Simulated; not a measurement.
**NF3 (nitrogen trifluoride): BCCD(T)/STO-3G**

Aim: the vertical ionisation energy of NF3 (nitrogen trifluoride) at BCCD(T)/STO-3G, from 2 runs. 

The calculation is run with an electronic-structure code.

29 further runs of the same task are left out: 1 that didn't finish, 28 set aside as unsound or not needed.

**What is known from experiment.**

NF₃ is a trigonal pyramid with three equivalent N–F single bonds and a lone pair on nitrogen. Reference works give the bond length as 1.371 Å [4], 1.37 Å [5] and 1.36 ± 0.02 Å [6], and the F–N–F angle as 102.1° [5], 102.3° [7] and 102.5 ± 1.5° [6]. These compiled geometries are a guide rather than a fine test.

The compiled rotational constants are more precise: B₀ = 0.356282 cm⁻¹ for the ¹⁴N species [9], and 10680.96 MHz perpendicular to the symmetry axis, from rotational spectroscopy [10]. After conversion of units they agree to about one part in 10⁵. A bond length of 1.371 Å with an angle of 102.1° reproduces them to about 0.1%, whereas 1.36 Å with 102.5° gives a constant more than 1% too large, though still within the uncertainty of that bond length.

Two compiled fundamentals belong to the N–F stretches: ν₁, the symmetric one, at 1032 cm⁻¹ and ν₃, the degenerate one, at 905 cm⁻¹ [13].

The mean N–F bond energy is compiled as 66.7 kcal/mol [8]. Removing the first fluorine, NF₃ → NF₂ + F, takes 58.4 ± 4.4 kcal/mol [3], a different quantity. This was derived through a thermochemical cycle from the N₂F₄ dissociation enthalpy, measured by mass spectrometry, and literature formation enthalpies, among them −29.7 ± 1.8 kcal/mol for NF₃, quoted from earlier work [3].

For the formation enthalpy of the gas, reference works give a standard value of −132.1 kJ/mol [1], about −32 kcal/mol, and −30.06 ± 0.3 kcal/mol for the ideal gas at 0 K [2]. The gap between these two has the sign and rough size expected for warming from 0 K to room temperature. Putting the standard value into the cycle would raise the first dissociation energy by about 2 kcal/mol, well inside its uncertainty.

A static calculation should give harmonic stretching wavenumbers roughly 20 cm⁻¹ above the fundamentals, an equilibrium rotational constant slightly above B₀, and an atomisation energy larger by the zero-point energy, roughly 6 kcal/mol.

The compiled dipole moments are small and close together: 0.23 D [5], 0.235 D [11] and 0.24 D [12]. Reference works also give a ¹⁴N quadrupole coupling with a magnitude of 7.07 MHz in the gas [14] (the constant along the symmetry axis is negative) and an average ground-state dipole polarizability of 3.62 × 10⁻²⁴ cm³ [15]. The latter is a static value that likely includes a vibrational part, so a purely electronic polarizability should come out clearly lower. The compiled first ionisation energy, 13.2 eV [16], is an old value; the modern one is near 13 eV.

Sources

[1] a printed reference work, on standard thermodynamic data of inorganic substances
[2] a printed reference work, on enthalpies of formation of small gas molecules
[3] "Mass Spectrometric Study of NF2, NF3, N2F2, and N2F4" (1961, doi:10.6028/jres.065A.041)
[4] a printed reference work, on bond lengths, covalent radii and electronegativity differences
[5] a printed reference work, on dipole moments and bond data of small molecules
[6] a printed reference work, on bond lengths and angles of inorganic molecules
[7] a printed reference work, on bond angles and electron pair repulsion in molecules
[8] a printed reference work, on polar covalence and bond energies of gaseous halides
[9] a printed reference work, on rotational constants and geometries of four-atomic molecules
[10] a printed reference work, on rotational energy levels of symmetric rotor molecules
[11] a printed reference work, on permittivity and dipole moments of gases
[12] a printed reference work, on molecular shape and dipole moments of molecules
[13] a printed reference work, on rotational constants, vibrational frequencies and rotation barriers of molecules
[14] a printed reference work, on nuclear quadrupole resonance of inorganic compounds
[15] a printed reference work, on average electric dipole polarizabilities of molecules
[16] a printed reference work, on ionisation energies of atoms and small molecules

The runs below aren't set against these values.

## 1. Starting point

NF3: 4 atoms, total charge 0, spin state singlet. SMILES: `FN(F)F`. The coordinates come from a PBE0-D4/def2-TZVP relaxation.

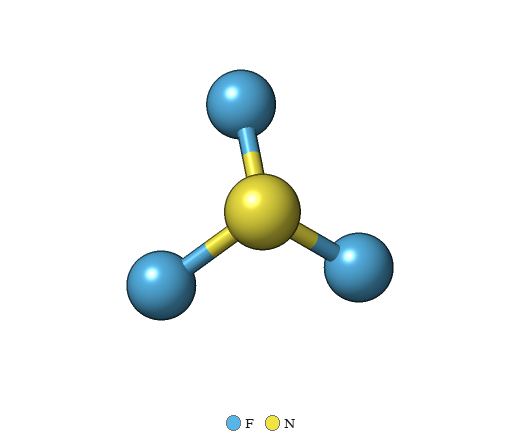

Viewed from a chosen angle; fluorine blue, nitrogen yellow.

## 2. The energy at BCCD(T)/STO-3G

Contents of job.yaml:

```yaml
crystal:
  periodic: [false, false, false]
  atoms:
    - symbol: F
      position_ang: [0.614010, 0.000340, 1.066930]
    - symbol: N
      position_ang: [0.353420, -0.074150, -0.266250]
    - symbol: F
      position_ang: [-0.636280, -1.006490, -0.312240]
    - symbol: F
      position_ang: [-0.331150, 1.080310, -0.488440]
basis:
  gaussian:
    orbitals: STO-3G
total_charge: 0
correlation:
  method: bccd_t
  frozen_orbitals: {F: 1, "N": 1}
accuracy: high
scf:
  omitted_lower_state_checks: [cluster_reference, increment]
```

Started as:

```bash
$ dft run job.yaml --threads 1 --pin off --max-ram 3480MiB --events-out events.jsonl --progress --plain --runs-dir runs
```

The program printed, cut to the lines that bear on the results:

```text
Warning: RAYON_NUM_THREADS=1 ignored (pool sized by the plan → 1); use --threads N
Functional definition: HF
  name "HF"
[...]
369 factors; integrals over basis functions are off by at most 3.8e-8 eV
[...]
mean field -9462.81672767 eV, -347.7521006142 hartree, gradient 3.2e-8 eV, S^2 0.000000; 0 other end points of the search recorded, 0 dependent functions left out
4 core orbitals not correlated: weight in the atoms' cores, before any rotation towards them, 1.000 or more for the frozen orbitals, at most 0.000 for the correlated occupied ones
reference -9462.81672767 eV, -347.7521006142 hartree; 13, 13 occupied and 3, 3 virtual orbitals, 369 factors
second order -2.82034419 eV of doubles, -0.00000000 eV of singles
cycle   1  -3.42171325 eV  change   -6.0e-1 eV  update   7.1e-2
[...]
cycle  20  -3.75542269 eV  change  -8.6e-10 eV  update   1.3e-9
perturbative correction -0.11305422 eV, -0.0041546658 hartree
Total energy: -9466.68520457 eV, -347.8942645182 hartree
Checks for a lower state left out: cluster_reference, increment
```

Run time: 0.28 s. Hardware: 1 thread of Arm Neoverse V1, shared host.

## 3. The doublet cation at the same level

Contents of run.yaml:

```yaml
basis:
  gaussian: {orbitals: STO-3G}
crystal:
  periodic: [false, false, false]
  atoms:
    - symbol: F
      position_ang: [0.614010, 0.000340, 1.066930]
    - symbol: "N"
      position_ang: [0.353420, -0.074150, -0.266250]
    - symbol: F
      position_ang: [-0.636280, -1.006490, -0.312240]
    - symbol: F
      position_ang: [-0.331150, 1.080310, -0.488440]
scf: {omitted_lower_state_checks: [cluster_reference, increment]}
total_charge: 1
accuracy: high
correlation: {method: bccd_t, frozen_orbitals: {F: 1, "N": 1}}
magnetization: {spin_polarized: true, initial_magnetization: 1}
```

Started as:

```bash
$ dft run run.yaml --threads 1 --pin off --max-ram 3480MiB --events-out events.jsonl --progress --plain --runs-dir runs
```

The program printed, cut to the lines that bear on the results:

```text
Warning: RAYON_NUM_THREADS=1 ignored (pool sized by the plan → 1); use --threads N
[... 2 set-up lines as earlier in the session ...]
[...]
369 factors; integrals over basis functions are off by at most 3.8e-8 eV
[...]
mean field -9453.05432556 eV, -347.3933389540 hartree, gradient 4.4e-8 eV, S^2 0.792689; 0 other end points of the search recorded, 0 dependent functions left out
4 core orbitals not correlated: weight in the atoms' cores, before any rotation towards them, 1.000 or more for the frozen orbitals, at most 0.000 for the correlated occupied ones
reference -9453.05432556 eV, -347.3933389540 hartree; 13, 12 occupied and 3, 4 virtual orbitals, 369 factors
second order -3.73066327 eV of doubles, -0.00000000 eV of singles
cycle   1  -4.41130662 eV  change   -6.8e-1 eV  update   1.0e-1
[...]
cycle  28  -4.88962635 eV  change   2.2e-10 eV  update   1.5e-9
perturbative correction -0.28720534 eV, -0.0105546016 hartree
Total energy: -9458.23115726 eV, -347.5835840098 hartree
Checks for a lower state left out: cluster_reference, increment
```

Run time: 0.64 s. Hardware: 1 thread of Arm Neoverse V1, shared host.

## 4. Results

Level: BCCD(T)/STO-3G, 4 core orbitals frozen.

| quantity | value |
| --- | --- |
| singlet NF3: total energy | -347.89426 Eh |
| singlet NF3: correlation energy (4 core orbitals frozen) | -142.2 mEh |
| singlet NF3: (T) correction | -4.15 mEh |
| doublet cation: total energy | -347.58358 Eh |
| doublet cation: correlation energy (4 core orbitals frozen) | -190.2 mEh |
| doublet cation: (T) correction | -10.55 mEh |
| doublet cation: ⟨S²⟩ of the reference determinant | 0.793 |
| vertical ionisation energy (to the doublet cation) | 8.454 eV |

**Reading.** Removing an electron at fixed nuclei costs 8.45 eV (816 kJ/mol). In a minimal basis such a difference can be off by several eV, whatever the method. The triples (singlet NF3) make up 2.9 % of the correlation energy. The triples (doublet cation) make up 5.5 % of the correlation energy.
